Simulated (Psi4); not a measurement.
# LiH (SMILES [LiH]) at M06-2X/cc-pVTZ

Aim: the energy change on altering one bond length of LiH at M06-2X/cc-pVTZ, from 2 runs. 

The calculation is run with Psi4 1.11.

**What is known from experiment.**

Lithium hydride, LiH, free molecule: measured properties

For the X ¹Σ⁺ ground state, reference works give an equilibrium bond length of 1.596 Å [7], with 1.59535 Å [9] and 1.60 Å [10] as further compiled values. The harmonic wavenumber ω_e is 1405.6 cm⁻¹ [7] or 1405.7 cm⁻¹ [6], and the rotational constant B_e is 7.514 cm⁻¹ [7]. Taken with the bond length, this B_e fits ⁷LiH. A rotational constant given simply as B, 7.51 cm⁻¹ [8], matches B_e and not the slightly smaller constant of the vibrational ground level.

The compiled dipole moments are 5.884 D [11], 5.88 D [10] and −5.882 D [12]. The last follows a convention in which a positive sign would put the negative charge on lithium [12], so its minus sign means Li⁺H⁻.

Three lines of the A ¹Σ⁺ – X ¹Σ⁺ system of ⁷LiH were measured by laser-induced fluorescence in a cold supersonic beam, with lithium supplied by laser ablation [5]. From v″ = 0 to v′ = 3, R(0) lies at 805798.1 GHz and R(1) at 805702.4 GHz; from v″ = 1 to v′ = 6, R(0) lies at 797837.6 GHz [5]. The wavemeter's absolute accuracy was ±0.6 GHz, and the frequencies agree with earlier tabulated ones or, for untabulated lines, with values from Dunham coefficients [5]. Each is a transition between single rovibrational levels, to be compared with a calculated level difference and not with a vertical excitation energy.

The compiled energy for dissociation into gaseous atoms is 56 kcal/mol at 0 K [3], and the bond enthalpy at 298 K is 56.91 ± 0.01 kcal/mol [1]. The zero-point energy, about 2 kcal/mol, has to be added to the 0 K value before it is compared with a calculated well depth. The standard enthalpy of formation of the gas is 139.2 kJ/mol [15], which is consistent with the 298 K bond enthalpy.

The compiled electron affinity is 0.342 ± 0.012 eV [4]. Two further compiled values belong to the deuterated molecule, LiD: a first ionization energy of 7.7 ± 0.1 eV [13], and a quadrupole coupling eqQ at the deuteron of 0.033 ± 0.001 MHz, from molecular beam resonance [14]. The isotope shift of the ionization energy is well below the quoted uncertainty.

One compiled dissociation energy, 2.43 eV, is labelled as a room-temperature value [2]. The label is doubtful, since the figure matches the 0 K energy and falls below the 298 K enthalpy.

Sources

[1] a printed reference work, on ionic radii and diatomic bond strengths tables
[2] a printed reference work, on covalent bonding in s-state diatomic molecules
[3] a printed reference work, on heats of formation and dissociation energies
[4] a printed reference work, on electron affinities of molecules and radicals
[5] "A supersonic beam of cold lithium hydride molecules" (2006, arXiv:physics/0612163)
[6] a printed reference work, on ab initio calculations of small molecule properties
[7] a printed reference work, on spectroscopic constants of diatomic molecules
[8] a printed reference work, on rotational energy levels and spectroscopy of linear molecules
[9] a printed reference work, on spectroscopic constants of diatomic molecules
[10] a printed reference work, on bond lengths and dipole moments of small molecules
[11] a printed reference work, on electric dipole moments of small molecules
[12] a printed reference work, on semiempirical orbital calculations compared with observed diatomic molecules
[13] a printed reference work, on gas-phase ionization energies and ion formation enthalpies
[14] a printed reference work, on hyperfine interactions from molecular beam resonance spectroscopy
[15] a printed reference work, on thermodynamic formation data for lead, lithium, magnesium compounds

This is context; the session makes no direct comparison.

### Step 1. Starting point

LiH has 2 atoms, charge 0, and is taken as a singlet. As SMILES, `[LiH]`. Geometry: the measured bond length.

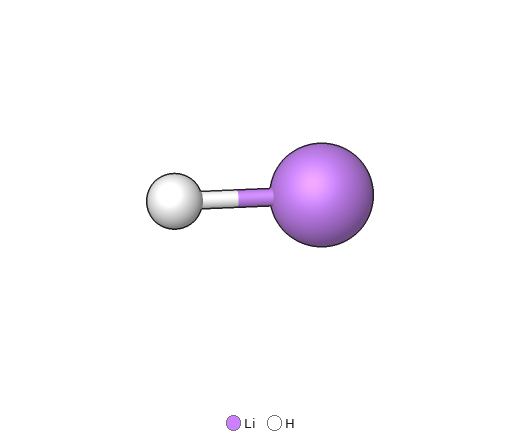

The structure, seen from a chosen angle (lithium purple, hydrogen white).

### Step 2. Energy and forces at M06-2X/cc-pVTZ

File job.inp:

```
memory 1600 MB

molecule mol {
  0 1
  Li     0.000000     0.000000     0.000000
  H      0.000000     0.000000     1.595700
  symmetry c1
  no_reorient
  no_com
}

set basis cc-pVTZ
set puream true
set e_convergence 1e-09
set d_convergence 1e-08
set scf_type pk
set dft_radial_points 99
set dft_spherical_points 590

E, wfn = gradient('m06-2x', return_wfn=True)
oeprop(wfn, 'QUADRUPOLE', 'WIBERG_LOWDIN_INDICES', 'LOWDIN_CHARGES')
```

Started as:

```sh
psi4 -i job.inp -o job.out -n 1
```

job.out, shortened:

```text
[...]
  Running in c1 symmetry.
[...]
  Nuclear repulsion =    0.994881012727956
[...]
  Multiplicity = 1
[...]
  Nalpha       = 2
  Nbeta        = 2
[...]
    Number of basis functions: 44
[...]
   @RKS iter   1:    -8.03779312629415   -1.94265e-01   3.62633e-03 ADIIS/DIIS
[...]
   @RKS iter   8:    -8.06980900482845   -8.05400e-12   4.71194e-09 DIIS
[...]
    Orbital Energies [Eh]
    ---------------------
    Doubly Occupied:
       1A     -2.161923     2A     -0.238404
    Virtual:
       3A     -0.038124     4A      0.003530     5A      0.003530
       6A      0.042255     7A      0.080413     8A      0.080413
       9A      0.081815    10A      0.133030    11A      0.164313
      12A      0.164313    13A      0.169956    14A      0.169956
      15A      0.240387    16A      0.353751    17A      0.371949
      18A      0.371949    19A      0.444039    20A      0.444039
      21A      0.466915    22A      0.468341    23A      0.468341
      24A      0.476503    25A      0.476503    26A      0.544964
[...]
  @RKS Final Energy:    -8.06980900482845
   => Energetics <=
    Nuclear Repulsion Energy =              0.9948810127279565
    One-Electron Energy =                 -12.4616681093837443
    Two-Electron Energy =                   4.4644161046314661
    DFT Exchange-Correlation Energy =      -1.0674380128041268
    Empirical Dispersion Energy =           0.0000000000000000
    VV10 Nonlocal Energy =                  0.0000000000000000
    Total Energy =                         -8.0698090048284481
[...]
  -Total Gradient:
     Atom            X                  Y                   Z
    ------   -----------------  -----------------  -----------------
       1        0.000000000000    -0.000000000000    -0.000946168591
       2       -0.000000000000     0.000000000000     0.000986352353
[...]
 Multipole Moments:
 ------------------------------------------------------------------------------------
     Multipole            Electronic (a.u.)      Nuclear  (a.u.)        Total (a.u.)
 ------------------------------------------------------------------------------------
 L = 1.  Multiply by 2.5417464519 to convert [e a0] to [Debye]
 Dipole X            :          0.0000000            0.0000000            0.0000000
 Dipole Y            :          0.0000000            0.0000000            0.0000000
 Dipole Z            :         -5.2767329            3.0154360           -2.2612969
 Magnitude           :                                                    2.2612969
 L = 2.  Multiply by 1.3450342976 to convert [e a0^2] to [Debye ang]
 Quadrupole XX       :         -4.0652396            0.0000000           -4.0652396
 Quadrupole XY       :          0.0000000            0.0000000            0.0000000
[...]
```

Run time: 8.4 s. Hardware: 1 thread of AMD EPYC 7R43 (Zen 3), shared host; peak memory 0.67 GiB.

### Step 3. The distorted shape

File run_ase.py:

```python
import numpy as np
from ase.calculators.psi4 import Psi4
from ase import Atoms

mol = Atoms(['Li', 'H'], positions=[
    [0.000000, 0.000000, -1.276600],
    [0.000000, 0.000000, 1.595700],
])
calc = Psi4(atoms=mol, method='m06-2x', basis='cc-pVTZ', memory='1600MB', num_threads=1, charge=0, multiplicity=1, label='psi4-calc', reference='rks')
calc.psi4.set_options({'puream': True, 'e_convergence': 1e-09, 'd_convergence': 1e-08, 'scf_type': 'pk', 'dft_radial_points': 99, 'dft_spherical_points': 590})
mol.calc = calc

forces = mol.get_forces()
print(f'energy: {mol.get_potential_energy():.6f} eV')
print('forces / eV A^-1')
print(np.round(forces, 5))
```

Started as:

```sh
python run_ase.py
```

psi4-calc.dat, shortened:

```text
[...]
  Running in c1 symmetry.
[...]
  Nuclear repulsion =    0.552703976607597
[...]
  Multiplicity = 1
[...]
  Nalpha       = 2
  Nbeta        = 2
[...]
    Number of basis functions: 44
[...]
   @RKS iter   1:    -7.95768376512628   -1.31819e-01   3.48616e-03 ADIIS/DIIS
[...]
   @RKS iter   9:    -8.00806573580702   -2.14762e-12   3.59196e-09 DIIS
[...]
  @RKS Final Energy:    -8.00806573580702
   => Energetics <=
    Nuclear Repulsion Energy =              0.5527039766075967
    One-Electron Energy =                 -11.3882605746874948
    Two-Electron Energy =                   3.8528531316038479
    DFT Exchange-Correlation Energy =      -1.0253622693309730
    Empirical Dispersion Energy =           0.0000000000000000
    VV10 Nonlocal Energy =                  0.0000000000000000
    Total Energy =                         -8.0080657358070226
[...]
 Multipole Moments:
 ------------------------------------------------------------------------------------
     Multipole            Electronic (a.u.)      Nuclear  (a.u.)        Total (a.u.)
 ------------------------------------------------------------------------------------
 L = 1.  Multiply by 2.5417464519 to convert [e a0] to [Debye]
 Dipole X            :         -0.0000000            0.0000000           -0.0000000
 Dipole Y            :          0.0000000            0.0000000            0.0000000
 Dipole Z            :         -6.0467048            2.7008162           -3.3458886
 Magnitude           :                                                    3.3458886
[...]
  -Total Gradient:
     Atom            X                  Y                   Z
    ------   -----------------  -----------------  -----------------
       1        0.000000000000     0.000000000000    -0.027010204423
       2       -0.000000000000     0.000000000000     0.027000366889
[...]
```

On the terminal:

```text
energy: -217.910568 eV
forces / eV A^-1
[[-0.      -0.       1.38892]
 [ 0.      -0.      -1.38841]]
```

Run time: 8.7 s. Hardware: 1 thread of AMD EPYC 7R43 (Zen 3), shared host; peak memory 0.68 GiB.

### Step 4. What came out

At M06-2X/cc-pVTZ:

```
                                                          quantity        value
                                         first shape: total energy  -8.06981 Eh
                                        first shape: dipole moment       5.75 D
                                          first shape: HOMO energy     -6.49 eV
                                          first shape: LUMO energy     -1.04 eV
                                        first shape: HOMO–LUMO gap      5.45 eV
                             first shape: largest force on an atom   0.051 eV/Å
                                     distorted shape: total energy  -8.00807 Eh
                                    distorted shape: dipole moment       8.50 D
                                      distorted shape: HOMO energy     -5.33 eV
                                      distorted shape: LUMO energy     -1.95 eV
                                    distorted shape: HOMO–LUMO gap      3.39 eV
                         distorted shape: largest force on an atom   1.389 eV/Å
energy change with the Li1–H2 bond stretched from 1.596 to 2.872 Å     1.680 eV
```

In words: One bond (distorted shape) is far stretched, which a spin-restricted single reference describes badly; a broken-symmetry solution may lie lower. With the Li1–H2 bond stretched from 1.596 to 2.872 Å the energy rises by 1.68 eV (162 kJ/mol). The first shape isn't relaxed at this level, so the change isn't measured from a minimum. A restricted reference can't describe the breaking bond well at this length.
